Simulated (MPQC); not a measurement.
# One shape, several levels: BF3 (SMILES FB(F)F)

Wanted: a comparison of 5 runs (HF/6-31G*, HF/6-31G**, HF/def2-SVP, PBE0/def2-SVP, B3LYP/6-31+G*) of BF3. 

The calculation is run with MPQC 2.3.1.

**What is known from experiment.**

Boron trifluoride is a planar molecule of $D_{3h}$ symmetry. A compiled B–F distance, obtained from electron diffraction and infrared data, is $1.313$ Å [8].

Compiled vibrational fundamentals for the isotopologue $^{10}$BF$_3$ are $888\ \mathrm{cm^{-1}}$ for $\nu_1$ ($A_1'$), $718\ \mathrm{cm^{-1}}$ for $\nu_2$ ($A_2''$), $1505\ \mathrm{cm^{-1}}$ for $\nu_3$ ($E'$) and $482\ \mathrm{cm^{-1}}$ for $\nu_4$ ($E'$) [6]. In absolute terms the boron mass matters most for $\nu_3$, which lies some $50\ \mathrm{cm^{-1}}$ lower in the more abundant $^{11}$BF$_3$, whereas $\nu_1$ leaves the boron atom at rest and is almost unaffected. Compared with a static calculation, vibrational averaging lengthens the bond by a few thousandths of an ångström, and anharmonicity places the fundamentals about 1–2 % below the harmonic wavenumbers.

The compiled enthalpy of formation of the gas from the elements is $-271.082\ \mathrm{kcal\,mol^{-1}}$ at 0 K [1] and $-1135.95 \pm 0.8\ \mathrm{kJ\,mol^{-1}}$ at 298.15 K [2]. The standard molar entropy of the gas at 298.15 K is given as $254.12\ \mathrm{J\,mol^{-1}\,K^{-1}}$ [5].

Compiled ionisation energies from ultraviolet photoelectron spectroscopy cover four bands. The first, assigned to $1a_2'$, has an adiabatic energy of $15.57 \pm 0.02$ eV and a vertical energy of $15.95 \pm 0.02$ eV [4]. In the same order, the values are $16.30 \pm 0.01$ and $16.67 \pm 0.01$ eV for $1e''$, $16.92 \pm 0.01$ and $17.14 \pm 0.01$ eV for $3e'$, and $18.98 \pm 0.01$ and $19.13 \pm 0.02$ eV for $1a_2''$ [4]. The assignment of the first three bands is disputed: another study gives them to $3e'$, $1a_2'$ and $1e''$, in that order [4]. The gap between adiabatic and vertical energies narrows from $0.38$ eV in the first band to $0.15$ eV in the last.

Vacuum-ultraviolet absorption was measured with synchrotron radiation on gas enriched in $^{10}$B, at pressures up to 101 kPa; the uncertainty of $\pm 0.25$ nm on each peak reflects the spectrometer resolution [3]. The absorption in this range is very weak. Peaks occur at $137.88$, $139.41$ and $140.76$ nm in one band, and at $154.56$, $157.37$ and $159.95$ nm in a second [3]. A third band has peaks at $193.97$, $195.59$, $197.04$, $198.62$, $200.16$, $201.70$ and $203.37$ nm, tentatively read as a vibrational series of a transition that changes the molecular symmetry [3]. Neighbouring peaks in this band are about $0.05$ eV apart; if the reading is right, they mark vibronic levels, and no single one gives the vertical excitation energy. At shorter wavelengths, earlier work quoted in the same paper found its longest-wavelength distinctive feature at 95 nm, with a peak cross section of 45 Mb [3].

The compiled average dipole polarizability of the ground state is $3.31 \times 10^{-24}\ \mathrm{cm^3}$ [7]. This is well above the usual electronic polarizability, about $2.4 \times 10^{-24}\ \mathrm{cm^3}$, and is unsuited to comparison with a purely electronic result.

Compiled nuclear magnetic resonance data give a $^{19}$F shift of $-131$ ppm relative to CFCl$_3$, a $^{11}$B shift of $10$ ppm relative to Et$_2$O·BF$_3$, and a one-bond $^{11}$B–$^{19}$F coupling of $15$ Hz [9].

Sources

[1] a printed reference work, on thermochemical data of barium, beryllium, bismuth, boron compounds
[2] a printed reference work, on standard thermochemical values of elements and compounds
[3] "High-resolution, vacuum-ultraviolet absorption spectrum of boron trifluoride" (2014, arXiv:1410.4737)
[4] a printed reference work, on ultraviolet photoelectron ionization energies of small molecules
[5] a printed reference work, on thermodynamic functions of common elements and compounds
[6] a printed reference work, on vibrational frequencies of planar XY3 molecules and ions
[7] a printed reference work, on average electric dipole polarizabilities of molecules
[8] a printed reference work, on gas-phase structures of small inorganic molecules
[9] a printed reference work, on NMR chemical shifts and coupling constants of heteronuclei

This is context; the session makes no direct comparison.

**1. The molecule**

The species is BF3 (4 atoms), meant as a singlet with charge 0. As SMILES, `FB(F)F`. The coordinates come from a GFN2-xTB relaxation.

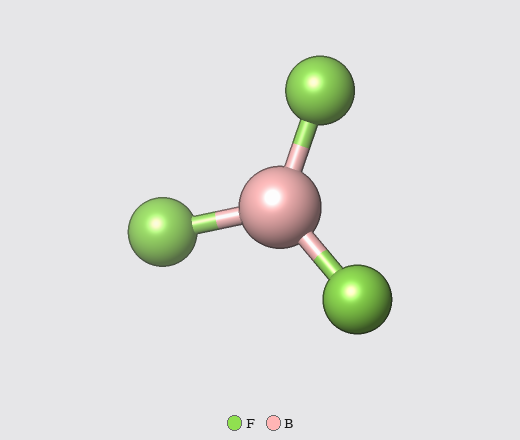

Viewed from a chosen angle; fluorine green, boron pink.

**2. Energy and forces at HF/6-31G(d) (spherical functions) (run 1)**

Input file run.in:

```
% emacs should use -*- KeyVal -*- mode
molecule<Molecule>: (
   symmetry = c1
   unit = bohr
   { atoms geometry } = {
      F  [ 1.01948835 0.39489607 2.20024592 ]
      B  [ -0.00100155 0.00005669 0.00058582 ]
      F  [ -0.49654444 -2.29269132 -0.73030356 ]
      F  [ -0.52194236 1.89773856 -1.47052818 ]
   }
)
basis<GaussianBasisSet>: (
   name = "6-31G*"
   molecule = $:molecule
   basisdir = "."
   puream = yes
)
mpqc: (
   checkpoint = no
   savestate = no
   restart = no
   do_energy = yes
   do_gradient = yes
   optimize = no
   mole<CLHF>: (
      molecule = $:molecule
      basis = $:basis
      total_charge = 0
      memory = 1000000000
      print_evals = yes
      print_npa = yes
      maxiter = 120
      value_accuracy = 1e-08
      guess_wavefunction<CLHF>: (
         molecule = $:molecule
         total_charge = 0
         memory = 1000000000
         value_accuracy = 1e-3
         basis<GaussianBasisSet>: (
            name = "STO-2G"
            molecule = $:molecule
         )
      )
   )
)
```

The basis set 6-31G* is read from a file made from the Basis Set Exchange's data (not shown).

On the command line:

```bash
mpqc -o run.out run.in
```

The log of the run:

```text
MPQC: Massively Parallel Quantum Chemistry
[...]
      CLSCF::init: total charge = 0
[...]
      nbasis = 20
[...]
      iter     1 energy = -308.1073733645 delta = 5.07902e-01
[...]
  LUMO is    17   A =   0.209841
  total scf energy = -323.1908386943
[...]
Value of the MolecularEnergy: -323.1908386943
  Gradient of the MolecularEnergy:
      1   -0.0007062448
      2   -0.0003079454
      3   -0.0017564310
      4   -0.0002251369
      5    0.0000040155
      6    0.0002107687
      7    0.0004574999
      8    0.0017354243
      9    0.0004962627
     10    0.0004738818
     11   -0.0014314944
     12    0.0010493996
[...]
      symmetry = c1
[...]
```

Run time: 2.2 s. Hardware: 1 thread of Arm Neoverse V2, shared host; peak memory 0.14 GiB.

**3. Energy and gradient at HF/6-31G(d,p) (spherical functions) (run 2)**

Input file mol.in:

```
molecule<Molecule>: (
  symmetry = c1
  unit = angstrom
  { atoms geometry } = {
    F  [ 0.539490 0.208970 1.164320 ]
    B  [ -0.000530 0.000030 0.000310 ]
    F  [ -0.262760 -1.213240 -0.386460 ]
    F  [ -0.276200 1.004240 -0.778170 ]
  }
)
basis<GaussianBasisSet>: (
  name = "6-31G**"
  molecule = $:molecule
  basisdir = "."
  puream = yes
)
mpqc: (
  checkpoint = no
  savestate = no
  restart = no
  do_energy = yes
  do_gradient = yes
  optimize = no
  mole<CLHF>: (
    molecule = $:molecule
    basis = $:basis
    total_charge = 0
    memory = 1000000000
    print_evals = yes
    print_npa = yes
    maxiter = 120
    value_accuracy = 1e-08
    guess_wavefunction<CLHF>: (
      molecule = $:molecule
      total_charge = 0
      memory = 1000000000
      value_accuracy = 1e-3
      basis<GaussianBasisSet>: (
        name = "STO-3G"
        molecule = $:molecule
      )
    )
  )
)
```

The basis set 6-31G** is read from a file made from the Basis Set Exchange's data (not shown).

On the command line:

```bash
mpqc -o mol.out mol.in
```

The log of the run:

```text
MPQC: Massively Parallel Quantum Chemistry
[...]
      CLSCF::init: total charge = 0
[...]
      nbasis = 20
[...]
      iter     1 energy = -317.6443383463 delta = 5.07553e-01
[...]
  LUMO is    17   A =   0.209841
  total scf energy = -323.1908386934
[...]
Value of the MolecularEnergy: -323.1908386934
  Gradient of the MolecularEnergy:
      1   -0.0007062850
      2   -0.0003079616
      3   -0.0017565181
      4   -0.0002251428
      5    0.0000040188
      6    0.0002107561
      7    0.0004575220
      8    0.0017355215
      9    0.0004962955
     10    0.0004739059
     11   -0.0014315787
     12    0.0010494664
[...]
      symmetry = c1
[...]
```

Run time: 2.3 s. Hardware: 1 thread of Arm Neoverse V2, shared host; peak memory 0.14 GiB.

**4. Energy and forces at HF/def2-SVP (run 3)**

Input file input.in:

```
% BF3
molecule<Molecule>: (
    symmetry = c1
    unit = bohr
    { atoms geometry } = {
        F  [ 1.01948835     0.39489607     2.20024592 ]
        B  [ -0.00100155     0.00005669     0.00058582 ]
        F  [ -0.49654444    -2.29269132    -0.73030356 ]
        F  [ -0.52194236     1.89773856    -1.47052818 ]
    }
)
basis<GaussianBasisSet>: (
    name = "def2-SVP"
    molecule = $:molecule
    basisdir = "."
    puream = yes
)
mpqc: (
    checkpoint = no
    savestate = no
    restart = no
    do_energy = yes
    do_gradient = yes
    optimize = no
    mole<CLHF>: (
        molecule = $:molecule
        basis = $:basis
        total_charge = 0
        memory = 1000000000
        print_evals = yes
        print_npa = yes
        maxiter = 120
        value_accuracy = 1e-08
        guess_wavefunction<CLHF>: (
            molecule = $:molecule
            total_charge = 0
            memory = 1000000000
            value_accuracy = 1e-3
            basis<GaussianBasisSet>: (
                name = "3-21G"
                molecule = $:molecule
            )
        )
    )
)
```

The basis set def2-SVP is read from a file made from the Basis Set Exchange's data (not shown).

On the command line:

```bash
mpqc -o input.out input.in
```

The log of the run:

```text
MPQC: Massively Parallel Quantum Chemistry
[...]
      CLSCF::init: total charge = 0
[...]
      nbasis = 36
[...]
      iter     1 energy = -317.7820549527 delta = 2.09478e-01
[...]
  LUMO is    17   A =   0.175705
  total scf energy = -322.9363453613
[...]
Value of the MolecularEnergy: -322.9363453613
  Gradient of the MolecularEnergy:
      1    0.0012422933
      2    0.0004462548
      3    0.0024453523
      4   -0.0002318508
      5    0.0000046945
      6    0.0002119725
      7   -0.0004892599
      8   -0.0026419220
      9   -0.0008988640
     10   -0.0005211827
     11    0.0021909728
     12   -0.0017584608
[...]
      symmetry = c1
[...]
```

It took 1.5 s on 1 thread of Arm Neoverse V2, shared host; peak memory 0.12 GiB.

Run 4 isn't shown in full; the table further down has it.

**5. Energy and gradient at B3LYP/6-31+G(d) (spherical functions) (run 5)**

Input file mol.in:

```
molecule<Molecule>: (
    symmetry = c1
    unit = bohr
    { atoms geometry } = {
        F  [ 1.01948835     0.39489607     2.20024592 ]
        B  [ -0.00100155     0.00005669     0.00058582 ]
        F  [ -0.49654444    -2.29269132    -0.73030356 ]
        F  [ -0.52194236     1.89773856    -1.47052818 ]
    }
)
basis<GaussianBasisSet>: (
    name = "6-31+G*"
    molecule = $:molecule
    basisdir = "."
    puream = yes
)
mpqc: (
    checkpoint = no
    savestate = no
    restart = no
    do_energy = yes
    do_gradient = yes
    optimize = no
    mole<CLKS>: (
        molecule = $:molecule
        basis = $:basis
        total_charge = 0
        memory = 1000000000
        print_evals = yes
        print_npa = yes
        maxiter = 120
        value_accuracy = 1e-08
        functional<StdDenFunctional>: ( name = "B3LYP" )
        integrator<RadialAngularIntegrator>: ( grid = xfine )
        guess_wavefunction<CLHF>: (
            molecule = $:molecule
            total_charge = 0
            memory = 1000000000
            value_accuracy = 1e-3
            basis<GaussianBasisSet>: (
                name = "STO-3G"
                molecule = $:molecule
            )
        )
    )
)
```

The basis set 6-31+G* is read from a file made from the Basis Set Exchange's data (not shown).

On the command line:

```bash
mpqc mol.in > mol.out
```

The log of the run:

```text
MPQC: Massively Parallel Quantum Chemistry
[...]
      CLSCF::init: total charge = 0
[...]
      nbasis = 20
[...]
      iter     1 energy = -317.6443381871 delta = 5.07553e-01
[...]
  Integrated electron density error = 0.001179252481
  iter     1 energy = -324.0476726443 delta = 1.20507e-01
  Integrated electron density error = -0.000445770133
  iter     2 energy = -324.2545237374 delta = 4.42897e-02
[...]
  Integrated electron density error = -0.000004442828
  iter     9 energy = -324.5749755713 delta = 1.74586e-06
  Integrated electron density error = -0.000004442786
  iter    10 energy = -324.5749755714 delta = 1.31266e-07
  Integrated electron density error = -0.000004442786
  iter    11 energy = -324.5749755714 delta = 1.77746e-08
[...]
  LUMO is    17   A =  -0.016690
  total scf energy = -324.5749755714
[...]
  Integrated electron density error = -0.000004470753
  Total Gradient:
[...]
Value of the MolecularEnergy: -324.5749755714
  Gradient of the MolecularEnergy:
      1   -0.0099021691
      2   -0.0038748869
      3   -0.0215684459
      4   -0.0001863099
      5    0.0000481301
      6    0.0001430366
      7    0.0049104824
      8    0.0223930617
      9    0.0070883799
     10    0.0051779967
     11   -0.0185663048
     12    0.0143370294
[...]
        symmetry = c1
[...]
```

Wall time 25 s (1 thread of Arm Neoverse V2, shared host); peak memory 0.46 GiB.

**6. All runs side by side**

| run | level | starting guess | integration grid | energy (Eh) | HOMO energy (eV) | LUMO energy (eV) | HOMO–LUMO gap (eV) | wall time |
| --- | --- | --- | --- | --- | --- | --- | --- | --- |
| 1 | HF/6-31G* (spherical functions) | STO-2G | – | -323.190839 | -17.68 | 5.71 | 23.39 | 2.2 s |
| 2 | HF/6-31G** (spherical functions) | STO-3G | – | -323.190839 | -17.68 | 5.71 | 23.39 | 2.3 s |
| 3 | HF/def2-SVP | 3-21G | – | -322.936345 | -17.98 | 4.78 | 22.76 | 1.5 s |
| 4 | PBE0/def2-SVP | STO-3G | xfine | -323.993325 | -11.98 | 1.14 | 13.11 | 12 s |
| 5 | B3LYP/6-31+G* (spherical functions) | STO-3G | xfine | -324.574976 | -11.95 | -0.45 | 11.49 | 25 s |

**7. Results**

| quantity | value |
| --- | --- |
| run 5: total energy | -324.57498 Eh |
| run 5: HOMO energy | -11.95 eV |
| run 5: LUMO energy | -0.45 eV |
| run 5: HOMO–LUMO gap | 11.49 eV |
| run 5: largest force on an atom | 1.237 eV/Å |

The HOMO–LUMO gap runs from 11.49 eV (B3LYP/6-31+G*) to 23.39 eV (HF/6-31G*). The two ends differ in method and basis. Totals of different functionals can't be ranked against each other. All runs together took 44 s, the longest 25 s.
